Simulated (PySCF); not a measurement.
**GeO (SMILES [O]=[Ge]): wB97X-V/STO-3G**

What is the vertical ionisation energy of GeO at wB97X-V/STO-3G? Input form: a Python script.

The calculation is run with PySCF 2.14.0.

14 further runs of the same task are left out: 6 that didn't finish, 8 set aside as unsound or not needed.

**What is known from experiment.**

Germanium monoxide is a closed-shell diatomic with ten valence electrons, isovalent with CO and SiO, and it has a short, strong and polar multiple bond.

The equilibrium Ge–O distance in the X ¹Σ⁺ ground state, compiled from spectroscopy, is 1.625 Å [2]. Two other reference works give 1.651 Å [3] and 1.650 Å [4] for the gaseous molecule. These are old values, too long by about 0.03 Å, and the shorter distance is the one to set beside a computed equilibrium geometry.

The harmonic wavenumber ωₑ of the ground state is 986.49 cm⁻¹, also a compiled spectroscopic value [2]. The observed stretching fundamental of ⁷⁴Ge¹⁶O in an inert gas matrix is 973 cm⁻¹ [5]. The two are different quantities: anharmonicity lowers the fundamental by roughly 9 cm⁻¹, and the matrix can shift it further. A harmonic calculation therefore belongs beside ωₑ.

For the strength of the bond, reference works give 669 kJ/mol [6] and, in an older compilation, a dissociation energy of 6.89 eV [7]; on a common scale they differ by about 4 kJ/mol. Both are somewhat higher than the later accepted value of roughly 660 kJ/mol. The polarity of the bond appears in a total dipole moment of 3.282 D for the gaseous molecule [1].

The compiled standard entropy of the gas, 219.91 J/(mol K) [8], is an old value, lower than later tables by about 4 J/(mol K).

Sources

[1] a printed reference work, on electric dipole moments of small molecules
[2] a printed reference work, on spectroscopic constants of ground-state diatomic molecules
[3] a printed reference work, on bond energies and lengths of gaseous monoxides
[4] a printed reference work, on bond properties of heteronuclear diatomic molecules
[5] a printed reference work, on vibrational frequencies of diatomic molecules and radicals
[6] a printed reference work, on melting points, boiling points and bond dissociation energies
[7] a printed reference work, on electron affinities and diatomic molecule dissociation energies
[8] a printed reference work, on germanium electrode potentials and thermodynamic data

The runs below aren't set against these values.

## (1) Starting point

GeO: 2 atoms, total charge 0, spin state singlet. SMILES: `[O]=[Ge]`. The shape is that of a PBE0-D4/def2-TZVP optimisation.

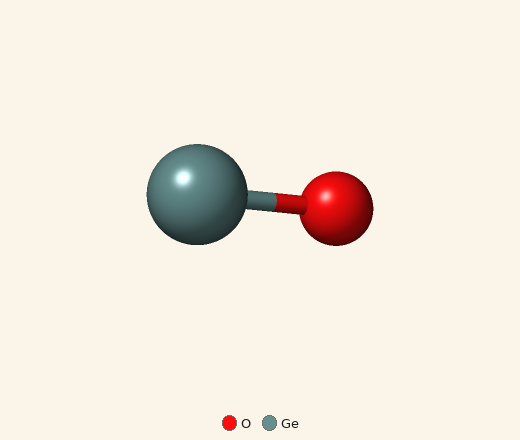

Viewed from a chosen angle; oxygen red, germanium teal.

## (2) The energy at wB97X-V/STO-3G

calc.py

```python
from pyscf import gto, dft

mol = gto.Mole()
mol.atom = '''
O      0.000000     0.000000    -0.023040
Ge     0.000000     0.000000     1.599530
'''
mol.verbose = 4
mol.basis = 'sto-3g'
mol.max_memory = 1860
mol.build()

ks = dft.RKS(mol, xc='wb97x-v')
ks.grids.level = 5
ks.nlcgrids.level = 1
ks.conv_tol = 1e-10
ks.kernel()
if not ks.converged:
    ks = ks.newton().run(ks.mo_coeff, ks.mo_occ)

etot = ks.e_tot
print('E = %.10f Eh' % etot)
```

Launch:

```sh
OMP_NUM_THREADS=1 python calc.py
```

Output:

```text
PySCF version 2.14.0

[INPUT] num. atoms = 2
[INPUT] num. electrons = 40
[INPUT] charge = 0
[INPUT] spin (= nelec alpha-beta = 2S) = 0
[INPUT] symmetry False subgroup None
[INPUT] Mole.unit = angstrom
[INPUT] Symbol           X                Y                Z      unit          X                Y                Z       unit  Magmom
[INPUT]  1 O      0.000000000000   0.000000000000  -0.023040000000 AA    0.000000000000   0.000000000000  -0.043539289910 Bohr   0.0
[INPUT]  2 Ge     0.000000000000   0.000000000000   1.599530000000 AA    0.000000000000   0.000000000000   3.022673628026 Bohr   0.0

nuclear repulsion = 83.4906142696586
number of shells = 11
number of NR pGTOs = 69
number of NR cGTOs = 23
basis = sto-3g
ecp = {}

******** <class 'pyscf.dft.rks.RKS'> ********
method = RKS
initial guess = minao
damping factor = 0
level_shift factor = 0
DIIS = <class 'pyscf.scf.diis.CDIIS'>
diis_start_cycle = 1
diis_space = 8
diis_damp = 0
SCF conv_tol = 1e-10
SCF conv_tol_grad = None
SCF max_cycles = 50
direct_scf = True
direct_scf_tol = 1e-13
XC library pyscf.dft.libxc version 7.0.0
    S. Lehtola, C. Steigemann, M. J.T. Oliveira, and M. A.L. Marques.,  SoftwareX 7, 1–5 (2018)
XC functionals = wb97x-v
    N. Mardirossian and M. Head-Gordon.,  Phys. Chem. Chem. Phys. 16, 9904-9924 (2014)
radial grids:
    Treutler-Ahlrichs [JCP 102, 346 (1995); DOI:10.1063/1.469408] (M4) radial grids

becke partition: Becke, JCP 88, 2547 (1988); DOI:10.1063/1.454033
pruning grids: <function nwchem_prune>
grids dens level: 5
symmetrized grids: False
atomic radii adjust function: <function treutler_atomic_radii_adjust>
** Following is NLC and NLC Grids **
NLC functional = wb97x-v
radial grids:
    Treutler-Ahlrichs [JCP 102, 346 (1995); DOI:10.1063/1.469408] (M4) radial grids

becke partition: Becke, JCP 88, 2547 (1988); DOI:10.1063/1.454033
pruning grids: <function nwchem_prune>
grids dens level: 1
symmetrized grids: False
atomic radii adjust function: <function treutler_atomic_radii_adjust>
small_rho_cutoff = 0
Set gradient conv threshold to 1e-05
Initial guess from minao.
tot grids = 87720
tot grids = 12600
init E= -2124.48700215484
  HOMO = -0.542108688473532  LUMO = -0.250180861093846  gap/eV = 7.94376
cycle= 1 E= -2126.85825148887  delta_E= -2.37  |g|= 0.617  |ddm|= 1.99
  HOMO = -0.0583353621712621  LUMO = 0.265956966765364  gap/eV = 8.82444
cycle= 2 E= -2126.14564445806  delta_E= 0.713  |g|=  1.8  |ddm|= 2.39
  HOMO = -0.156818885072308  LUMO = 0.17801319672435  gap/eV = 9.11125
cycle= 3 E= -2127.02503217739  delta_E= -0.879  |g|= 0.132  |ddm|= 1.52
  HOMO = -0.212517041033086  LUMO = 0.172380001986461  gap/eV = 10.47358
cycle= 4 E= -2127.03041106334  delta_E= -0.00538  |g|= 0.0194  |ddm|= 0.143
  HOMO = -0.226149723984494  LUMO = 0.167215309176901  gap/eV = 10.70401
cycle= 5 E= -2127.03061130773  delta_E= -0.0002  |g|= 0.0052  |ddm|= 0.0395
  HOMO = -0.227804698460333  LUMO = 0.16741187148006  gap/eV = 10.75439
cycle= 6 E= -2127.03064639007  delta_E= -3.51e-05  |g|= 0.00189  |ddm|= 0.0219
  HOMO = -0.228329248909905  LUMO = 0.167067346863056  gap/eV = 10.75929
cycle= 7 E= -2127.0306517991  delta_E= -5.41e-06  |g|= 0.000158  |ddm|= 0.0122
  HOMO = -0.228373998682692  LUMO = 0.167046951960443  gap/eV = 10.75995
cycle= 8 E= -2127.03065182446  delta_E= -2.54e-08  |g|= 9.57e-05  |ddm|= 0.00087
  HOMO = -0.228363314055888  LUMO = 0.167047577511565  gap/eV = 10.75968
cycle= 9 E= -2127.03065182759  delta_E= -3.13e-09  |g|= 1.63e-05  |ddm|= 0.000217
  HOMO = -0.228366354710559  LUMO = 0.167047543010227  gap/eV = 10.75976
cycle= 10 E= -2127.03065182774  delta_E= -1.46e-10  |g|= 7.27e-07  |ddm|= 4.98e-05
  HOMO = -0.228366730641398  LUMO = 0.16704746218674  gap/eV = 10.75977
cycle= 11 E= -2127.03065182774  delta_E= 4.55e-13  |g|= 1.38e-07  |ddm|= 1.31e-06
  HOMO = -0.228366740825987  LUMO = 0.16704746221499  gap/eV = 10.75977
Extra cycle  E= -2127.03065182774  delta_E= -2.73e-12  |g|= 2.23e-07  |ddm|= 4.32e-07
converged SCF energy = -2127.03065182774
E = -2127.0306518277 Eh
```

Wall time 9.3 s (1 thread of Arm Neoverse V1, shared host); peak memory 0.19 GiB.

## (3) The doublet cation at the same level

mol.xyz

```xyz
2

O      0.000000     0.000000    -0.023040
Ge     0.000000     0.000000     1.599530
```

input.py

```python
from pyscf import gto, dft

mol = gto.Mole()
mol.atom = 'mol.xyz'
mol.charge = 1
mol.basis = 'sto-3g'
mol.spin = 1
mol.verbose = 4
mol.max_memory = 1860
mol.build()

myscf = dft.UKS(mol, xc='wb97x-v')
myscf.grids.level = 5
myscf.nlcgrids.level = 1
myscf.conv_tol = 1e-10
myscf.kernel()
if not myscf.converged:
    myscf = myscf.newton().run(myscf.mo_coeff, myscf.mo_occ)

etot = myscf.e_tot
print('Final energy', etot)
```

Launch:

```sh
OMP_NUM_THREADS=1 python input.py
```

Output:

```text
PySCF version 2.14.0

[INPUT] num. atoms = 2
[INPUT] num. electrons = 39
[INPUT] charge = 1
[INPUT] spin (= nelec alpha-beta = 2S) = 1
[INPUT] symmetry False subgroup None
[INPUT] Mole.unit = angstrom
[INPUT] Symbol           X                Y                Z      unit          X                Y                Z       unit  Magmom
[INPUT]  1 O      0.000000000000   0.000000000000  -0.023040000000 AA    0.000000000000   0.000000000000  -0.043539289910 Bohr   0.0
[INPUT]  2 Ge     0.000000000000   0.000000000000   1.599530000000 AA    0.000000000000   0.000000000000   3.022673628026 Bohr   0.0

nuclear repulsion = 83.4906142696586
number of shells = 11
number of NR pGTOs = 69
number of NR cGTOs = 23
basis = sto-3g
ecp = {}

******** <class 'pyscf.dft.uks.UKS'> ********
method = UKS
initial guess = minao
damping factor = 0
level_shift factor = 0
DIIS = <class 'pyscf.scf.diis.CDIIS'>
diis_start_cycle = 1
diis_space = 8
diis_damp = 0
SCF conv_tol = 1e-10
SCF conv_tol_grad = None
SCF max_cycles = 50
direct_scf = True
direct_scf_tol = 1e-13
number electrons alpha = 20  beta = 19
XC library pyscf.dft.libxc version 7.0.0
    S. Lehtola, C. Steigemann, M. J.T. Oliveira, and M. A.L. Marques.,  SoftwareX 7, 1–5 (2018)
XC functionals = wb97x-v
    N. Mardirossian and M. Head-Gordon.,  Phys. Chem. Chem. Phys. 16, 9904-9924 (2014)
radial grids:
    Treutler-Ahlrichs [JCP 102, 346 (1995); DOI:10.1063/1.469408] (M4) radial grids

becke partition: Becke, JCP 88, 2547 (1988); DOI:10.1063/1.454033
pruning grids: <function nwchem_prune>
grids dens level: 5
symmetrized grids: False
atomic radii adjust function: <function treutler_atomic_radii_adjust>
** Following is NLC and NLC Grids **
NLC functional = wb97x-v
radial grids:
    Treutler-Ahlrichs [JCP 102, 346 (1995); DOI:10.1063/1.469408] (M4) radial grids

becke partition: Becke, JCP 88, 2547 (1988); DOI:10.1063/1.454033
pruning grids: <function nwchem_prune>
grids dens level: 1
symmetrized grids: False
atomic radii adjust function: <function treutler_atomic_radii_adjust>
small_rho_cutoff = 0
Set gradient conv threshold to 1e-05
tot grids = 87720
tot grids = 12600
init E= -2124.48700215484
[... the frontier-level lines of each cycle are left out ...]

cycle= 1 E= -2126.63830054904  delta_E= -2.15  |g|= 0.333  |ddm|=  1.5
cycle= 2 E= -2126.30582992851  delta_E= 0.332  |g|= 0.902  |ddm|= 1.21
cycle= 3 E= -2126.73666054683  delta_E= -0.431  |g|= 0.0574  |ddm|= 0.758
cycle= 4 E= -2126.74007231983  delta_E= -0.00341  |g|= 0.0153  |ddm|= 0.0982
cycle= 5 E= -2126.74066212484  delta_E= -0.00059  |g|= 0.00584  |ddm|= 0.0563
cycle= 6 E= -2126.74077669258  delta_E= -0.000115  |g|= 0.00312  |ddm|= 0.0277
cycle= 7 E= -2126.7408012133  delta_E= -2.45e-05  |g|= 0.00126  |ddm|= 0.0128
cycle= 8 E= -2126.74081246165  delta_E= -1.12e-05  |g|= 0.000724  |ddm|= 0.0117
cycle= 9 E= -2126.74081573998  delta_E= -3.28e-06  |g|= 0.000287  |ddm|= 0.00741
cycle= 10 E= -2126.74081604652  delta_E= -3.07e-07  |g|= 0.00011  |ddm|= 0.00204
cycle= 11 E= -2126.74081607829  delta_E= -3.18e-08  |g|= 4.52e-05  |ddm|= 0.000531
cycle= 12 E= -2126.74081609243  delta_E= -1.41e-08  |g|= 1.16e-05  |ddm|= 0.000472
cycle= 13 E= -2126.74081609301  delta_E= -5.78e-10  |g|= 4.91e-06  |ddm|= 7.23e-05
cycle= 14 E= -2126.74081609311  delta_E= -1.07e-10  |g|= 1.07e-06  |ddm|= 4e-05
cycle= 15 E= -2126.74081609312  delta_E= -4.55e-12  |g|= 2.02e-07  |ddm|= 2.69e-06
Extra cycle  E= -2126.74081609312  delta_E= 1.36e-12  |g|= 1.67e-07  |ddm|= 6.04e-07
converged SCF energy = -2126.74081609312  <S^2> = 0.76063258  2S+1 = 2.0106045
Final energy -2126.740816093118
```

Wall time 13 s (1 thread of Arm Neoverse V1, shared host); peak memory 0.2 GiB.

## (4) What came out

Level: wB97X-V/STO-3G.

| quantity | value |
| --- | --- |
| singlet GeO: total energy | -2127.03065 Eh |
| singlet GeO: dipole moment | 0.79 D |
| singlet GeO: HOMO energy | -6.21 eV |
| singlet GeO: LUMO energy | 4.55 eV |
| singlet GeO: HOMO–LUMO gap | 10.76 eV |
| doublet cation: total energy | -2126.74082 Eh |
| doublet cation: HOMO energy (highest over α and β) | -17.58 eV |
| doublet cation: LUMO energy (lowest over α and β) | -9.19 eV |
| doublet cation: ⟨S²⟩ | 0.761 |
| vertical ionisation energy (to the doublet cation) | 7.887 eV |

In words: Removing an electron at fixed nuclei costs 7.89 eV (761 kJ/mol). −ε(HOMO) before ionisation, 6.21 eV, is 1.67 eV below this ionisation energy. In a minimal basis such a difference can be off by several eV, whatever the method.
